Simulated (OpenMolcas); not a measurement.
# doublet [BF3]+ at 3 levels

We compute a comparison of 3 runs (UB3LYP/6-31G*, UBHLYP/aug-cc-pVDZ, USVWN5/aug-cc-pVDZ) of doublet [BF3]+. 

The results are computed with OpenMolcas 26.06.

2 further runs of the same task are left out: 2 set aside as unsound or not needed.

**What is known from experiment.**

Boron trifluoride is a planar molecule of $D_{3h}$ symmetry. A compiled B–F distance, obtained from electron diffraction and infrared data, is $1.313$ Å [8].

Compiled vibrational fundamentals for the isotopologue $^{10}$BF$_3$ are $888\ \mathrm{cm^{-1}}$ for $\nu_1$ ($A_1'$), $718\ \mathrm{cm^{-1}}$ for $\nu_2$ ($A_2''$), $1505\ \mathrm{cm^{-1}}$ for $\nu_3$ ($E'$) and $482\ \mathrm{cm^{-1}}$ for $\nu_4$ ($E'$) [6]. In absolute terms the boron mass matters most for $\nu_3$, which lies some $50\ \mathrm{cm^{-1}}$ lower in the more abundant $^{11}$BF$_3$, whereas $\nu_1$ leaves the boron atom at rest and is almost unaffected. Compared with a static calculation, vibrational averaging lengthens the bond by a few thousandths of an ångström, and anharmonicity places the fundamentals about 1–2 % below the harmonic wavenumbers.

The compiled enthalpy of formation of the gas from the elements is $-271.082\ \mathrm{kcal\,mol^{-1}}$ at 0 K [1] and $-1135.95 \pm 0.8\ \mathrm{kJ\,mol^{-1}}$ at 298.15 K [2]. The standard molar entropy of the gas at 298.15 K is given as $254.12\ \mathrm{J\,mol^{-1}\,K^{-1}}$ [5].

Compiled ionisation energies from ultraviolet photoelectron spectroscopy cover four bands. The first, assigned to $1a_2'$, has an adiabatic energy of $15.57 \pm 0.02$ eV and a vertical energy of $15.95 \pm 0.02$ eV [4]. In the same order, the values are $16.30 \pm 0.01$ and $16.67 \pm 0.01$ eV for $1e''$, $16.92 \pm 0.01$ and $17.14 \pm 0.01$ eV for $3e'$, and $18.98 \pm 0.01$ and $19.13 \pm 0.02$ eV for $1a_2''$ [4]. The assignment of the first three bands is disputed: another study gives them to $3e'$, $1a_2'$ and $1e''$, in that order [4]. The gap between adiabatic and vertical energies narrows from $0.38$ eV in the first band to $0.15$ eV in the last.

Vacuum-ultraviolet absorption was measured with synchrotron radiation on gas enriched in $^{10}$B, at pressures up to 101 kPa; the uncertainty of $\pm 0.25$ nm on each peak reflects the spectrometer resolution [3]. The absorption in this range is very weak. Peaks occur at $137.88$, $139.41$ and $140.76$ nm in one band, and at $154.56$, $157.37$ and $159.95$ nm in a second [3]. A third band has peaks at $193.97$, $195.59$, $197.04$, $198.62$, $200.16$, $201.70$ and $203.37$ nm, tentatively read as a vibrational series of a transition that changes the molecular symmetry [3]. Neighbouring peaks in this band are about $0.05$ eV apart; if the reading is right, they mark vibronic levels, and no single one gives the vertical excitation energy. At shorter wavelengths, earlier work quoted in the same paper found its longest-wavelength distinctive feature at 95 nm, with a peak cross section of 45 Mb [3].

The compiled average dipole polarizability of the ground state is $3.31 \times 10^{-24}\ \mathrm{cm^3}$ [7]. This is well above the usual electronic polarizability, about $2.4 \times 10^{-24}\ \mathrm{cm^3}$, and is unsuited to comparison with a purely electronic result.

Compiled nuclear magnetic resonance data give a $^{19}$F shift of $-131$ ppm relative to CFCl$_3$, a $^{11}$B shift of $10$ ppm relative to Et$_2$O·BF$_3$, and a one-bond $^{11}$B–$^{19}$F coupling of $15$ Hz [9].

Sources

[1] a printed reference work, on thermochemical data of barium, beryllium, bismuth, boron compounds
[2] a printed reference work, on standard thermochemical values of elements and compounds
[3] "High-resolution, vacuum-ultraviolet absorption spectrum of boron trifluoride" (2014, arXiv:1410.4737)
[4] a printed reference work, on ultraviolet photoelectron ionization energies of small molecules
[5] a printed reference work, on thermodynamic functions of common elements and compounds
[6] a printed reference work, on vibrational frequencies of planar XY3 molecules and ions
[7] a printed reference work, on average electric dipole polarizabilities of molecules
[8] a printed reference work, on gas-phase structures of small inorganic molecules
[9] a printed reference work, on NMR chemical shifts and coupling constants of heteronuclei

The runs below aren't set against these values.

## 1. The structure to begin with

[BF3]+ has 4 atoms, charge +1, and is taken as a doublet. As SMILES of the parent species, `FB(F)F`. The coordinates come from a PBE0-D4/def2-TZVP relaxation. That shape belongs to the parent species and isn't relaxed for this state.

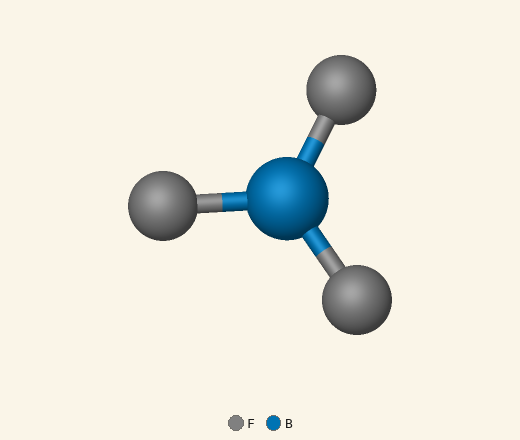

The structure, seen from a chosen angle (fluorine grey, boron blue).

## 2. A single-point energy at UB3LYP/6-31G(d) (spherical functions) (run 1)

The input, run.inp:

```
* BF3 Kohn-Sham DFT

&GATEWAY
  BasLib = $CurrDir
  BasisSet
  F.6-31Gs....
  F1 0.543870 0.210740 1.174280 angstrom
  F3 -0.265170 -1.223510 -0.389620 angstrom
  F4 -0.278730 1.012770 -0.784660 angstrom
  End of Basis
  BasisSet
  B.6-31Gs....
  B2 0.000020 0.000000 0.000010 angstrom
  End of Basis

&SEWARD
  GridInput
  Grid=UltraFine
  End of Grid

&SCF
  UHF
  Charge = 1
  Spin = 2
  KSDFT = B3LYP
  Thresholds = 1e-10 1e-07 1e-07 1e-05
  PrOrbitals = 1 1
```

The basis set 6-31G* is read from a file made from the Basis Set Exchange's data (not shown).

On the command line:

```console
$ export MOLCAS_MEM=1860
$ pymolcas run.inp > run.log
```

The log of the run:

```text
--- Start Module: gateway ---
[...]
--- Stop Module: gateway /rc=_RC_ALL_IS_WELL_ ---
--- Start Module: seward ---
[...]
      Basis functions           56
--- Stop Module: seward /rc=_RC_ALL_IS_WELL_ ---
--- Start Module: scf ---
[...]
       Convergence after  19 Iterations
[...]
::    Total KS-DFT energy                            -324.0053918113
[...]
      Total spin, S                                     0.5023669270
[...]
      Total electronic charge=   31.000000
      Total            charge=    1.000000
[...]
      Dipole Moment (debye):
      Origin of the operator (angstrom)=   -0.0000   -0.0000    0.0000
                   X=  7.2763E-05               Y= -1.3695E-05               Z= -1.0223E-04           Total=  1.2622E-04
      Center of Charge (angstrom)
[...]
--- Stop Module: scf /rc=_RC_ALL_IS_WELL_ ---
[...]
```

It took 17 s on 1 thread of Arm Neoverse V1, shared host; peak memory 0.39 GiB.

## 3. A single-point energy at UBHLYP/aug-cc-pVDZ (run 2)

The input, input.xyz:

```xyz
4

F      0.543870     0.210740     1.174280
B      0.000020     0.000000     0.000010
F     -0.265170    -1.223510    -0.389620
F     -0.278730     1.012770    -0.784660
```

The input, mol.input:

```
* BF3 Kohn-Sham DFT
&GATEWAY
BASLIB=$CurrDir
COORD=input.xyz
BASIS=aug-cc-pVDZ
GROUP=NoSym
&SEWARD
GRIDINPUT
Grid=UltraFine
End of Grid
&SCF
UHF
CHARGE=1
SPIN=2
KSDFT=HYB_GGA_XC_BHANDHLYP
THRESHOLDS=1e-10 1e-07 1e-07 1e-05
PRORBITALS=0
```

The basis set aug-cc-pVDZ is read from a file made from the Basis Set Exchange's data (not shown).

On the command line:

```console
$ export MOLCAS_MEM=1860
$ pymolcas mol.input > mol.log
```

The log of the run:

```text
--- Start Module: gateway ---
[...]
--- Stop Module: gateway /rc=_RC_ALL_IS_WELL_ ---
--- Start Module: seward ---
[...]
      Basis functions           92
--- Stop Module: seward /rc=_RC_ALL_IS_WELL_ ---
[...]
--- Start Module: scf ---
[...]
       Convergence after  21 Iterations
[...]
::    Total KS-DFT energy                            -323.8882433694
[...]
      Total spin, S                                     0.5070147905
[...]
      Total electronic charge=   31.000000
      Total            charge=    1.000000
[...]
      Dipole Moment (debye):
      Origin of the operator (angstrom)=   -0.0000    0.0000    0.0000
                   X= -3.5988E-04               Y= -1.1075E-04               Z= -1.0708E-03           Total=  1.1351E-03
      Center of Charge (angstrom)
[...]
--- Stop Module: scf /rc=_RC_ALL_IS_WELL_ ---
[...]
```

It took 43 s on 1 thread of Arm Neoverse V1, shared host; peak memory 0.51 GiB.

## 4. A single-point energy at USVWN5/aug-cc-pVDZ (run 3)

The input, job.input:

```
&gateway
 baslib=$CurrDir
 coord
 4
 bohr
 F      1.02776535     0.39824088     2.21906759
 B      0.00003779     0.00000000     0.00001890
 F     -0.50109868    -2.31209881    -0.73627509
 F     -0.52672336     1.91385793    -1.48279250
 basis=aug-cc-pVDZ
 group=NoSym

&seward
 gridinput
 Grid=UltraFine
 End of Grid

&scf
 uhf
 charge=1
 spin=2
 ksdft=SVWN5
 thresholds=1e-10 1e-07 1e-07 1e-05
 prorbitals=1 1
```

The basis set aug-cc-pVDZ is read from a file made from the Basis Set Exchange's data (not shown).

On the command line:

```console
$ export MOLCAS_MEM=1860
$ pymolcas job.input > job.log
```

The log of the run:

```text
--- Start Module: gateway ---
[...]
--- Stop Module: gateway /rc=_RC_ALL_IS_WELL_ ---
--- Start Module: seward ---
[...]
      Basis functions           92
--- Stop Module: seward /rc=_RC_ALL_IS_WELL_ ---
[...]
--- Start Module: scf ---
[...]
       Convergence after  40 Iterations
[...]
::    Total KS-DFT energy                            -321.8812425483
[...]
      Total spin, S                                     0.5007695619
[...]
      Total electronic charge=   31.000000
      Total            charge=    1.000000
[...]
      Dipole Moment (debye):
      Origin of the operator (angstrom)=   -0.0000    0.0000    0.0000
                   X=  9.7712E-05               Y= -6.6046E-06               Z= -2.5910E-05           Total=  1.0130E-04
      Center of Charge (angstrom)
[...]
--- Stop Module: scf /rc=_RC_ALL_IS_WELL_ ---
[...]
```

Run time: 51 s. Hardware: 1 thread of Arm Neoverse V1, shared host; peak memory 0.51 GiB.

## 5. All runs side by side

| run | level | energy (Eh) | HOMO energy (eV) | LUMO energy (eV) | ⟨S²⟩ | wall time |
| --- | --- | --- | --- | --- | --- | --- |
| 1 | UB3LYP/6-31G* (spherical functions) | -324.005392 | -20.98 | -18.34 | 0.755 | 17 s |
| 2 | UBHLYP/aug-cc-pVDZ | -323.888243 | -22.53 | -17.68 | 0.764 | 43 s |
| 3 | USVWN5/aug-cc-pVDZ | -321.881243 | -20.12 | -19.35 | 0.752 | 51 s |

## 6. What came out

| quantity | value |
| --- | --- |
| run 3: total energy | -321.88124 Eh |
| run 3: HOMO energy (highest over α and β) | -20.12 eV |
| run 3: LUMO energy (lowest over α and β) | -19.35 eV |
| run 3: ⟨S²⟩ | 0.752 |

**Reading.** Totals of different functionals can't be ranked against each other. All runs together took 1.9 min, the longest 51 s.
